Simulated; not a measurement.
# LiAu: element swaps in one structure

Method: DFT PBE, scalar-relativistic, plane waves, PAW.

## (1) The structure to begin with

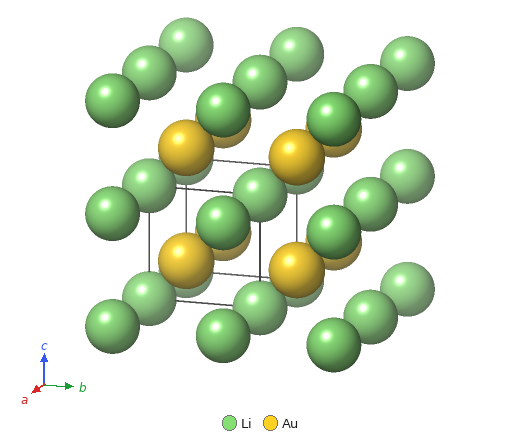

The starting structure, seen slightly off an axis (lithium green, gold amber). 2×2×2 cells are drawn. Atoms on the faces are drawn again on the opposite ones.

Coordinates:

```cif
data_structure
_symmetry_space_group_name_H-M 'Pm-3m'
_symmetry_Int_Tables_number 221
_cell_length_a 3.1230
_cell_length_b 3.1230
_cell_length_c 3.1230
_cell_angle_alpha 90.000
_cell_angle_beta 90.000
_cell_angle_gamma 90.000
_cell_volume 30.46
loop_
_atom_site_label
_atom_site_type_symbol
_atom_site_symmetry_multiplicity
_atom_site_Wyckoff_symbol
_atom_site_fract_x
_atom_site_fract_y
_atom_site_fract_z
_atom_site_occupancy
Li1 Li 1 a 0.00000 0.00000 0.00000 1
Au1 Au 1 b 0.50000 0.50000 0.50000 1
```

It goes back to a database entry, which need not be the stable form.

This cell was relaxed beforehand with the same method: volume 15.23 Å³/atom, gap on the mesh none (metal).

## (2) The substitution Li → Cs

The start of CsAu: fractional positions of relaxed LiAu, cell scaled by 1.286 to suit the new radii.

## (3) A first look on a coarse mesh (CsAu)

Contents of input.yaml:

```yaml
crystal:
  lattice:
    - [4.0160568178, 0.0, 0.0]
    - [0.0, 4.0160568178, 0.0]
    - [0.0, 0.0, 4.0160568178]
  atoms:
    - { symbol: Cs, position: [0.0, 0.0, 0.0] }
    - { symbol: Au, position: [0.5, 0.5, 0.5] }
basis:
  ecutwfc: 420
kpoints:
  mp_grid: { grid: [4, 4, 4] }
hamiltonian:
  xc: pbe
scf:
  occupations: { method: gaussian, width: 0.1 }
output:
  forces: true
  stress: true
  eigenvalues: true
```

**Question.** How long does this run take on 1 thread of an Arm CPU, shared host, and how much memory does it need?

About 1 s, with a peak of 0.29 GiB.
